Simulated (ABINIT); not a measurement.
# SnTe (Fm-3m) in ABINIT: settings compared

The runs below take SnTe through single point, with PBE, LDA.

Everything below comes from runs of ABINIT 10.8.3 (patched build). Logs are shortened: lines on timing, memory, paths and dates and some standing lists are left out, and cuts for length are marked. The log counts tension as positive stress, the text compression.

**What was measured.**

A printed reference work, textbook reports, for a bulk crystal of SnTe at 300 K: band gap 0.18 eV (direct).

How close the calculation comes is told below.

**1. The crystal as given**

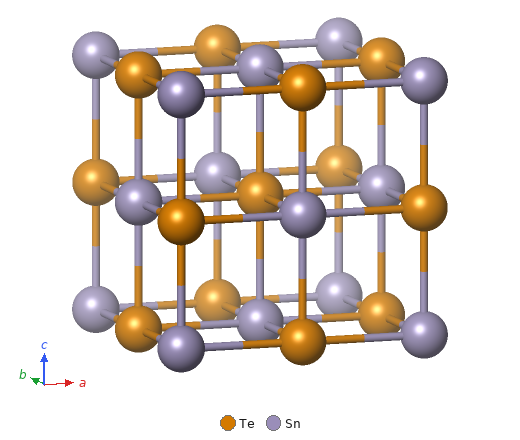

The structure, seen slightly off an axis (tellurium orange, tin purple).

**2. Single point, PBE**

Contents of run.abi:

```
# Pseudopotentials
pp_dirpath "./"
pseudos "Te.upf, Sn.upf"

# Structure
acell 3*1.0 Angstrom
rprim
     0.0000000000     3.1508500000     3.1508500000
     3.1508500000     0.0000000000     3.1508500000
     3.1508500000     3.1508500000     0.0000000000
ntypat 2
znucl 52 50
natom 2
typat 1 2
xred
     0.5000000000     0.5000000000     0.5000000000
     0.0000000000     0.0000000000     0.0000000000

# Plane-wave basis
ecut 925.187132 eV

# k points
kptopt 1
ngkpt 5 5 5
nshiftk 1
shiftk 0.0 0.0 0.0

# Exchange and correlation
ixc 11

# Bands and occupations
nband 19
occopt 3
tsmear 0.00183747

# SCF cycle
nstep 100
tolvrs 1.0e-10

# Output
iomode 3
prtwf 0
prtden 0
prteig 0
prtebands 0
prtvol 2
```

Potentials or basis: PseudoDojo NC SR PBE v0.4.1 standard.

The run is started by

```
$ abinit run.abi > log 2>&1
```

run.abo:

```text
.Version 10.8.3 of ABINIT
 Symmetries : space group Fm -3 m (#225); Bravais cF (face-center cubic)
================================================================================
 Values of the parameters that define the memory need of the present run
     intxc =       0    ionmov =       0      iscf =       7    lmnmax =       6
     lnmax =       6     mgfft =      48  mpssoang =       3    mqgrid =    3001
     natom =       2  nloc_mem =       1    nspden =       1   nspinor =       1
    nsppol =       1      nsym =      48    n1xccc =    2501    ntypat =       2
    occopt =       3   xclevel =       2
       mpw =        4006          nfft =      110592          nkpt =          10
================================================================================
================================================================================

--------------------------------------------------------------------------------
------------- Echo of variables that govern the present computation ------------
--------------------------------------------------------------------------------
 -outvars: echo values of preprocessed input variables --------
            acell      1.8897261259E+00  1.8897261259E+00  1.8897261259E+00 Bohr
              amu      1.27600000E+02  1.18710000E+02
             ecut      3.40000000E+01 Hartree
              ixc          11
         kptrlatt        5    0    0      0    5    0      0    0    5
          kptrlen      4.21028600E+01
            natom           2
            nband          19
            ngfft          48      48      48
             nkpt          10
            nstep         100
             nsym          48
           ntypat           2
           occopt           3
           prtden           0
        prtebands           0
           prteig           0
           prtvol           2
            prtwf           0
            rprim      0.0000000000E+00  3.1508500000E+00  3.1508500000E+00
                       3.1508500000E+00  0.0000000000E+00  3.1508500000E+00
                       3.1508500000E+00  3.1508500000E+00  0.0000000000E+00
          spgroup         225
           tolvrs      1.00000000E-10
           tsmear      1.83747000E-03 Hartree
            typat      1  2
           xangst      3.1508500000E+00  3.1508500000E+00  3.1508500000E+00
                       0.0000000000E+00  0.0000000000E+00  0.0000000000E+00
            xcart      5.9542435638E+00  5.9542435638E+00  5.9542435638E+00
                       0.0000000000E+00  0.0000000000E+00  0.0000000000E+00
             xred      5.0000000000E-01  5.0000000000E-01  5.0000000000E-01
                       0.0000000000E+00  0.0000000000E+00  0.0000000000E+00
            znucl       52.00000   50.00000

[... 170 lines left out ...]
 kpt#   1, nband= 19, wtk=  0.00800, kpt=  0.0000  0.0000  0.0000 (reduced coord)
  -1.16221   -1.16221   -1.16209   -1.16209   -1.16209   -0.60399   -0.60399   -0.60386
  -0.60386   -0.60386   -0.26910    0.02925    0.12307    0.12307    0.12307    0.32584
   0.32584    0.32584    0.37725
      occupation numbers for kpt#   1
   2.00000    2.00000    2.00000    2.00000    2.00000    2.00000    2.00000    2.00000
   2.00000    2.00000    2.00000    2.00000    2.00000    2.00000    2.00000    0.00000
   0.00000    0.00000    0.00000
 kpt#   2, nband= 19, wtk=  0.06400, kpt=  0.2000  0.0000  0.0000 (reduced coord)
  -1.16221   -1.16221   -1.16208   -1.16208   -1.16208   -0.60406   -0.60406   -0.60384
  -0.60377   -0.60377   -0.25703   -0.02448    0.12534    0.12534    0.15726    0.27564
   0.27564    0.27800    0.38185
      occupation numbers for kpt#   2
   2.00000    2.00000    2.00000    2.00000    2.00000    2.00000    2.00000    2.00000
   2.00000    2.00000    2.00000    2.00000    2.00000    2.00000    2.00000    0.00000
   0.00000    0.00000    0.00000
 kpt#   3, nband= 19, wtk=  0.06400, kpt=  0.4000  0.0000  0.0000 (reduced coord)
[... 48 lines left out ...]
  -1.16222   -1.16219   -1.16209   -1.16205   -1.16205   -0.60454   -0.60392   -0.60390
  -0.60353   -0.60350   -0.20965   -0.06268    0.00610    0.07591    0.09110    0.31405
   0.33178    0.35279    0.41586
      occupation numbers for kpt#   9
   2.00000    2.00000    2.00000    2.00000    2.00000    2.00000    2.00000    2.00000
   2.00000    2.00000    2.00000    2.00000    2.00000    2.00000    2.00000    0.00000
   0.00000    0.00000    0.00000
 kpt#  10, nband= 19, wtk=  0.19200, kpt= -0.4000  0.4000  0.2000 (reduced coord)
  -1.16222   -1.16220   -1.16208   -1.16206   -1.16205   -0.60442   -0.60401   -0.60381
  -0.60365   -0.60351   -0.21288   -0.07365    0.03923    0.04230    0.15631    0.24419
   0.34829    0.36396    0.40179
      occupation numbers for kpt#  10
   2.00000    2.00000    2.00000    2.00000    2.00000    2.00000    2.00000    2.00000
   2.00000    2.00000    2.00000    2.00000    2.00000    2.00000    2.00000    0.00000
   0.00000    0.00000    0.00000
 Total charge density [el/Bohr^3]
)     Maximum=    1.5864E+00  at reduced coord.    0.4375    0.5625    0.5625
)Next maximum=    1.5864E+00  at reduced coord.    0.5625    0.4375    0.5625
)     Minimum=    9.5631E-05  at reduced coord.    0.5000    0.5000    0.5000
)Next minimum=    1.6758E-04  at reduced coord.    0.0000    0.0000    0.0000
   Integrated=    3.0000E+01

--- !EnergyTerms
iteration_state     : {dtset: 1, }
comment             : Components of total free energy in Hartree
kinetic             :  1.03940373775826E+02
hartree             :  4.44196981367941E+01
xc                  : -4.66711660703706E+01
Ewald energy        : -1.07509793749092E+02
psp_core            :  4.92977115337118E+00
local_psp           : -1.30979969733448E+02
non_local_psp       : -5.18155348533967E+01
internal            : -1.83686621340316E+02
'-kT*entropy'       : -1.49887922384045E-06
total_energy        : -1.83686622839195E+02
total_energy_eV     : -4.99836764229718E+03
band_energy         : -1.76425643317555E+01
...

 Cartesian components of stress tensor (hartree/bohr^3)
  sigma(1 1)= -6.32967078E-05  sigma(3 2)=  0.00000000E+00
  sigma(2 2)= -6.32967078E-05  sigma(3 1)=  0.00000000E+00
  sigma(3 3)= -6.32967078E-05  sigma(2 1)=  0.00000000E+00

-Cartesian components of stress tensor (GPa)         [Pressure=  1.8623E+00 GPa]
- sigma(1 1)= -1.86225344E+00  sigma(3 2)=  0.00000000E+00
- sigma(2 2)= -1.86225344E+00  sigma(3 1)=  0.00000000E+00
- sigma(3 3)= -1.86225344E+00  sigma(2 1)=  0.00000000E+00

== END DATASET(S) ==============================================================
================================================================================

 -outvars: echo values of variables after computation  --------
            acell      1.8897261259E+00  1.8897261259E+00  1.8897261259E+00 Bohr
           etotal     -1.8368662284E+02
            fcart     -0.0000000000E+00 -0.0000000000E+00 -0.0000000000E+00
                      -0.0000000000E+00 -0.0000000000E+00 -0.0000000000E+00
            rprim      0.0000000000E+00  3.1508500000E+00  3.1508500000E+00
                       3.1508500000E+00  0.0000000000E+00  3.1508500000E+00
                       3.1508500000E+00  3.1508500000E+00  0.0000000000E+00
           strten     -6.3296707793E-05 -6.3296707793E-05 -6.3296707793E-05
                       0.0000000000E+00  0.0000000000E+00  0.0000000000E+00
           xangst      3.1508500000E+00  3.1508500000E+00  3.1508500000E+00
                       0.0000000000E+00  0.0000000000E+00  0.0000000000E+00
             xred      5.0000000000E-01  5.0000000000E-01  5.0000000000E-01
                       0.0000000000E+00  0.0000000000E+00  0.0000000000E+00
 Calculation completed.
```

Run time: 29 s. Hardware: 1 thread of Arm Neoverse V1, shared host; peak memory 0.1 GiB.

Results:

| Property | Result |
| --- | --- |
| Free energy | -4998.3676 eV |
| Pressure | 1.9 GPa |
| Band gap on the k mesh | 0.92 eV, direct |
| Valence electrons inside the program's atomic spheres | Te 11.91; Sn 10.52 |

Levels at points of the mesh, in eV from the valence-band top:
```
           k point  band 13  band 14  band 15  band 16  band 17  band 18
(0.00, 0.00, 0.00)    -1.80    -1.80    -1.80     3.72     3.72     3.72
```

Caveat: spin-orbit coupling is left out, which moves the levels of the heavy elements; an odd mesh through Γ misses points on the zone boundary, where band edges often lie.

**3. Single point, LDA**

Contents of run.abi:

```
# Pseudopotentials
pp_dirpath "./"
pseudos "Te.upf, Sn.upf"

# Structure
acell 4.455974803 4.455974803 4.455974803 Angstrom
rprim
     0.0000000000     0.7071067812     0.7071067812
     0.7071067812     0.0000000000     0.7071067812
     0.7071067812     0.7071067812     0.0000000000
ntypat 2
znucl 52 50
natom 2
typat 1 2
xcart
     5.9542435598     5.9542435598     5.9542435598
     0.0000000000     0.0000000000     0.0000000000

# Plane-wave basis
ecut 34.0

# k points
kptopt 1
ngkpt 5 5 5
nshiftk 1
shiftk 0.0 0.0 0.0

# Exchange and correlation
ixc 7

# Bands and occupations
nband 19
occopt 3
tsmear 0.00183747

# SCF cycle
nstep 100
tolvrs 1.0e-10

# Output
iomode 3
prtwf 0
prtden 0
prteig 0
prtebands 0
```

Potentials or basis: PseudoDojo NC SR LDA v0.4.1 standard.

The run is started by

```
$ abinit run.abi > log 2>&1
```

It took 26 s on 1 thread of Arm Neoverse V1, shared host; peak memory 0.09 GiB.

It converged, with:

| Item | Value |
| --- | --- |
| Free energy | -4985.9678 eV |
| Pressure | -2.0 GPa |
| Band gap on the k mesh | 0.89 eV, direct |
| Valence electrons inside the program's atomic spheres | Te 11.93; Sn 10.52 |

Levels at points of the mesh, in eV from the valence-band top:
```
           k point  band 11  band 12  band 13  band 14  band 15  band 16  band 17  band 18  band 19
(0.00, 0.00, 0.00)   -12.48    -4.49    -1.74    -1.74    -1.74     3.68     3.68     3.68     5.21
```

Caveat: spin-orbit coupling is left out, which moves the levels of the heavy elements; an odd mesh through Γ misses points on the zone boundary, where band edges often lie.

**4. Single point, LDA**

Contents of run.abi:

```
# Pseudopotentials
pp_dirpath "./"
pseudos "Te.LDA_PW-JTH.xml, Sn.LDA_PW-JTH.xml"

# Structure
acell 3*1.0
rprim
     0.0000000000     5.9542435598     5.9542435598
     5.9542435598     0.0000000000     5.9542435598
     5.9542435598     5.9542435598     0.0000000000
ntypat 2
znucl 52 50
natom 2
typat 1 2
xred
     0.5000000000     0.5000000000     0.5000000000
     0.0000000000     0.0000000000     0.0000000000

# Plane-wave basis
ecut 10.0
pawecutdg 20.0

# k points
kptopt 1
ngkpt 5 5 5
nshiftk 1
shiftk 0.0 0.0 0.0

# Exchange and correlation
ixc 7

# Bands and occupations
nband 14
occopt 3
tsmear 0.00183747

# SCF cycle
nstep 100
tolvrs 1.0e-9

# Output
iomode 3
prtwf 0
prtden 0
prteig 0
prtebands 0
enunit 1
prtvol 2
```

Potentials or basis: JTH PAW LDA v2.0.

The run is started by

```
$ abinit run.abi > log 2>&1
```

run.abo:

```text
.Version 10.8.3 of ABINIT
 Symmetries : space group Fm -3 m (#225); Bravais cF (face-center cubic)
================================================================================
 Values of the parameters that define the memory need of the present run
     intxc =       0    ionmov =       0      iscf =      17    lmnmax =      18
     lnmax =       6     mgfft =      24  mpssoang =       3    mqgrid =    3001
     natom =       2  nloc_mem =       2    nspden =       1   nspinor =       1
    nsppol =       1      nsym =      48    n1xccc =       1    ntypat =       2
    occopt =       3   xclevel =       1
       mpw =         647          nfft =       13824          nkpt =          10
 PAW method is used; the additional fine FFT grid is defined by:
   mgfftf=        36    nfftf =     46656
================================================================================
================================================================================

--------------------------------------------------------------------------------
------------- Echo of variables that govern the present computation ------------
--------------------------------------------------------------------------------
 -outvars: echo values of preprocessed input variables --------
            acell      1.0000000000E+00  1.0000000000E+00  1.0000000000E+00 Bohr
              amu      1.27600000E+02  1.18710000E+02
             ecut      1.00000000E+01 Hartree
           enunit           1
              ixc           7
         kptrlatt        5    0    0      0    5    0      0    0    5
          kptrlen      4.21028600E+01
            natom           2
            nband          14
            ngfft          24      24      24
          ngfftdg          36      36      36
             nkpt          10
            nstep         100
             nsym          48
           ntypat           2
           occopt           3
        pawecutdg      2.00000000E+01 Hartree
           prtden           0
        prtebands           0
           prteig           0
           prtvol           2
            prtwf           0
            rprim      0.0000000000E+00  5.9542435598E+00  5.9542435598E+00
                       5.9542435598E+00  0.0000000000E+00  5.9542435598E+00
                       5.9542435598E+00  5.9542435598E+00  0.0000000000E+00
[... 214 lines left out ...]
  -4.36354   -3.99056    2.09084    2.54859    3.13014    4.77958
 kpt#  10, nband= 14, wtk=  0.19200, kpt= -0.4000  0.4000  0.2000 (reduced coord)
 -23.00056  -22.97551  -22.97066  -22.96247  -22.96170  -12.30333   -8.53419   -5.36606
  -5.29629   -2.20804    0.14891    3.03332    3.39101    4.46621
 Total charge density [el/Bohr^3]
)     Maximum=    4.3521E+00  at reduced coord.    0.0000    0.0000    0.0000
)Next maximum=    3.8859E+00  at reduced coord.    0.0000    0.0278    0.9722
)     Minimum=   -2.5782E-02  at reduced coord.    0.5000    0.5000    0.5000
)Next minimum=   -2.0186E-02  at reduced coord.    0.5000    0.5000    0.4722
   Integrated=    2.0000E+01

--- !EnergyTerms
iteration_state     : {dtset: 1, }
comment             : Components of total free energy in Hartree
kinetic             :  1.43483324119671E+01
hartree             :  2.88125371142236E+01
xc                  : -1.09511084998034E+01
Ewald energy        : -5.23476707547823E+01
psp_core            :  6.33426512871567E+00
local_psp           : -7.88932234721753E+01
PAW spherical_terms :  1.44382650888929E+01
internal            : -7.82586029829617E+01
'-kT*entropy'       : -1.73909768389193E-06
total_energy        : -7.82586047220593E+01
total_energy_eV     : -2.12952512016351E+03
...

--- !EnergyTermsDC
iteration_state     : {dtset: 1, }
comment             : '"Double-counting" decomposition of free energy'
band_energy         : -1.07997509685988E+01
Ewald energy        : -5.23476707547823E+01
psp_core            :  6.33426512871567E+00
xc_dc               : -3.20681351487016E+01
PAW spherical_terms :  1.06226796254527E+01
internal            : -7.82586121179143E+01
'-kT*entropy'       : -1.73909768389193E-06
total_energy_dc     : -7.82586138570120E+01
total_energy_dc_eV  : -2.12952536873824E+03
...

--- !EnergyTermsWithPAWCore
iteration_state     : {dtset: 1, }
comment             : 'Components of total free energy, including PAW core contributions'
Total energy        : -1.29609758287787E+04
Total energy DC     : -1.29609758379136E+04
Total energy (eV)   : -3.52686119401721E+05
Total energy DC (eV): -3.52686119650295E+05
...

 Cartesian components of stress tensor (hartree/bohr^3)
  sigma(1 1)=  1.04513644E-03  sigma(3 2)=  0.00000000E+00
  sigma(2 2)=  1.04513644E-03  sigma(3 1)=  0.00000000E+00
  sigma(3 3)=  1.04513644E-03  sigma(2 1)=  0.00000000E+00

-Cartesian components of stress tensor (GPa)         [Pressure= -3.0749E+01 GPa]
- sigma(1 1)=  3.07489756E+01  sigma(3 2)=  0.00000000E+00
- sigma(2 2)=  3.07489756E+01  sigma(3 1)=  0.00000000E+00
- sigma(3 3)=  3.07489756E+01  sigma(2 1)=  0.00000000E+00

== END DATASET(S) ==============================================================
================================================================================

 -outvars: echo values of variables after computation  --------
            acell      1.0000000000E+00  1.0000000000E+00  1.0000000000E+00 Bohr
           etotal     -7.8258613857E+01
            fcart     -0.0000000000E+00 -0.0000000000E+00 -0.0000000000E+00
                      -0.0000000000E+00 -0.0000000000E+00 -0.0000000000E+00
            rprim      0.0000000000E+00  5.9542435598E+00  5.9542435598E+00
                       5.9542435598E+00  0.0000000000E+00  5.9542435598E+00
                       5.9542435598E+00  5.9542435598E+00  0.0000000000E+00
           strten      1.0451364373E-03  1.0451364373E-03  1.0451364373E-03
                       0.0000000000E+00  0.0000000000E+00  0.0000000000E+00
           xangst      3.1508499979E+00  3.1508499979E+00  3.1508499979E+00
                       0.0000000000E+00  0.0000000000E+00  0.0000000000E+00
             xred      5.0000000000E-01  5.0000000000E-01  5.0000000000E-01
                       0.0000000000E+00  0.0000000000E+00  0.0000000000E+00
 Calculation completed.
```

Run time: 2.8 s. Hardware: 1 thread of Arm Neoverse V2, shared host; peak memory 0.07 GiB.

Results:

- Free energy: -2129.5254 eV
- Band gap on the k mesh: 0.88 eV, direct
- Valence electrons inside the program's atomic spheres: Te 3.14; Sn 11.83

Levels at points of the mesh, in eV from the valence-band top:
```tsv
k point	band 8	band 9	band 10	band 11	band 12	band 13
(0.00, 0.00, 0.00)	-1.75	-1.75	-1.75	3.73	3.73	3.73
```

Caveat: the cutoff is too short for stress, so the log's stress isn't used; spin-orbit coupling is left out, which moves the levels of the heavy elements; an odd mesh through Γ misses points on the zone boundary, where band edges often lie.

[end of part 1 of 2]
